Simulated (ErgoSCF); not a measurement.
# A workflow on quartet CaF

Aim: a single-point energy (quartet CaF, UOLYP/STO-3G), then a single-point energy (doublet CaF, UOLYP/cc-pVDZ), then a single-point energy (quartet CaF, UOLYP/cc-pVDZ), then the energy (doublet CaF, UOLYP/cc-pVTZ) of CaF. 

The results are computed with ErgoSCF 3.8.

7 further runs of the same task are left out: 7 set aside as unsound or not needed.

**What is known from experiment.**

CaF is a diatomic radical with a ²Σ⁺ ground state. Millimetre and submillimetre absorption by the gas, made by reacting metal vapour with fluorine atoms, gives a compiled rotational constant B₀ of 10.2675 GHz for the main isotopologue [7]. This constant includes zero-point vibration; the equilibrium constant is larger by roughly 0.04 GHz. A compiled equilibrium bond length of 1.967 Å from ultraviolet spectroscopy [4] is too long, by roughly 0.015 Å, to agree with this rotational constant.

Compiled energies for separation into Ca and F are 125 kcal/mol [6] and 127 kcal/mol [5]. Zero-point energy places the dissociation energy at 0 K roughly 0.8 kcal/mol below the depth of the potential well. The compiled enthalpy of formation of the gas is −65.0 kcal/mol at 298.15 K and −64.76 kcal/mol at 0 K [1].

The compiled electronic g-values, expressed as differences from 2, are (20 ± 5) × 10⁻⁴ parallel to the axis and (0 ± 10) × 10⁻⁴ perpendicular to it [3]; they probably come from molecules isolated in a solid matrix, not from the free gas. Because the reference is 2, the parallel value agrees with that of the free electron.

In the lowest level of A ²Π₁/₂ (v′ = 0), the ¹⁹F hyperfine interval between F = 1 and F = 0 is 4.8 ± 1.1 MHz, obtained by fitting a model to laser-induced fluorescence measured over a range of intensities in a pulsed supersonic beam [2].

Sources

[1] a printed reference work, on thermochemical properties of cadmium and calcium compounds
[2] "Lifetime of the A(v'=0) state and Franck-Condon factor of the A-X(0-0) transition of CaF measured by the saturation of laser-induced fluorescence" (2008, arXiv:0809.1150)
[3] a printed reference work, on relativistic calculation of molecular electronic g-tensors
[4] a printed reference work, on gas-phase structures of small inorganic molecules
[5] a printed reference work, on bond energies and atomization of binary compounds
[6] a printed reference work, on flame atomization and dissociation of metal compounds
[7] a printed reference work, on millimeter-wave rotational spectroscopy of metal-containing small molecules

The runs below aren't set against these values.

## Step 1: Starting point

The species is CaF (2 atoms), meant as a quartet with charge 0. SMILES of the parent species: `[F][Ca]`. The shape is that of a PBE0-D4/def2-TZVP optimisation. That shape belongs to the parent species and isn't relaxed for this state.

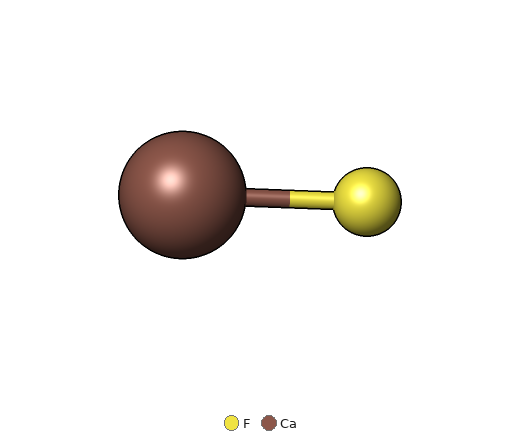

Viewed from a chosen angle; fluorine yellow, calcium brown.

## Step 2: A single-point energy at UOLYP/STO-3G (run 1)

Input file run.inp:

```
set_nthreads(1)
molecule_inline
F    0.00000000   0.00000000  -0.09138716
Ca   0.00000000   0.00000000   3.59295518
EOF
scf.output_mulliken_pop = 1
scf.convergence_threshold = 1e-06
scf.max_number_of_iterations = 70
spin_polarization = 3
scf.use_diagonalization = 1
basis = "STO-3G"
tmpdir = "."
run "OLYP"
```

The basis set STO-3G is read from a file made from the Basis Set Exchange's data (not shown).

Run with:

```
$ ergo run.inp
```

The program printed:

```text
[...]
INDF Weighted mixed functional:
[...]
INSC Energy   1 =       -717.88319813548
[...]
INDE E_LUMO =         -0.25219278340
[...]
INSC Energy  58 =       -768.93521822871  ( diff     -0.000000000031491 )
[...]
RESC CONVERGED after  58 iterations.
RESC FINAL ENERGY:       -768.93521822871
RESC FINAL <S2> =          3.75043062190
[...]
INSC SCF: dipole_moment_x [atomic units] =      -0.00000000
INSC SCF: dipole_moment_y [atomic units] =      -0.00000000
INSC SCF: dipole_moment_z [atomic units] =      -0.98986486
[...]
```

It took 2.3 s on 1 thread of Arm Neoverse V2, shared host.

## Step 3: The doublet: the energy at UOLYP/cc-pVDZ (run 2)

Changes to run.inp since step 2:

```diff
@@ -8,5 +8,5 @@
 scf.max_number_of_iterations = 70
-spin_polarization = 3
+spin_polarization = 1
 scf.use_diagonalization = 1
-basis = "STO-3G"
+basis = "cc-pVDZ"
 tmpdir = "."
```

The basis set cc-pVDZ is read from a file made from the Basis Set Exchange's data (not shown).

Run with:

```
$ ergo run.inp
```

The program printed:

```text
[...]
INDF Weighted mixed functional:
[...]
INSC Energy   1 =       -382.57031318301
[...]
INDE E_LUMO =         -0.11637570939
[...]
INSC Energy  19 =       -777.53567398162  ( diff     -0.000000000553655 )
[...]
RESC CONVERGED after  19 iterations.
RESC FINAL ENERGY:       -777.53567398162
RESC FINAL <S2> =          0.75014124738
[...]
INSC SCF: dipole_moment_x [atomic units] =       0.00000000
INSC SCF: dipole_moment_y [atomic units] =      -0.00000000
INSC SCF: dipole_moment_z [atomic units] =       0.99951770
[...]
```

It took 16 s on 1 thread of Arm Neoverse V2, shared host.

Run 3 isn't shown in full; the table further down has it.

## Step 4: The doublet: a single-point energy at UOLYP/cc-pVTZ (run 4)

Changes to run.inp since step 3:

```diff
@@ -10,3 +10,3 @@
 scf.use_diagonalization = 1
-basis = "cc-pVDZ"
+basis = "cc-pVTZ"
 tmpdir = "."
```

The basis set cc-pVTZ is read from a file made from the Basis Set Exchange's data (not shown).

Run with:

```
$ ergo run.inp
```

The program printed:

```text
[...]
INDF Weighted mixed functional:
[...]
INSC Energy   1 =       -244.24807874923
[...]
INDE E_LUMO =         -0.11612052107
[...]
INSC Energy  21 =       -777.58049166904  ( diff     -0.000000000090381 )
[...]
RESC CONVERGED after  21 iterations.
RESC FINAL ENERGY:       -777.58049166904
RESC FINAL <S2> =          0.75017537447
[...]
INSC SCF: dipole_moment_x [atomic units] =       0.00000000
INSC SCF: dipole_moment_y [atomic units] =      -0.00000000
INSC SCF: dipole_moment_z [atomic units] =       0.98243925
[...]
```

It took 68 s on 1 thread of Arm Neoverse V2, shared host.

## Step 5: Overview of the runs

```csv
run,level,partner,energy (Eh),dipole moment (D),⟨S²⟩,wall time
1,UOLYP/STO-3G,other spin,-768.935218,2.52,3.750,2.3 s
2,UOLYP/cc-pVDZ,base,-777.535674,2.54,0.750,16 s
3,UOLYP/cc-pVDZ,other spin,not converged,–,–,56 s
4,UOLYP/cc-pVTZ,base,-777.580492,2.50,0.750,68 s
```

## Step 6: What came out

```
                     quantity          value
 doublet, run 4: total energy  -777.58049 Eh
doublet, run 4: dipole moment         2.50 D
         doublet, run 4: ⟨S²⟩          0.750
```

**Reading.** In run 1 the basis is minimal, so the values are rough. All runs together took 2.4 min, the longest 68 s. 1 of the 4 runs did not end normally.
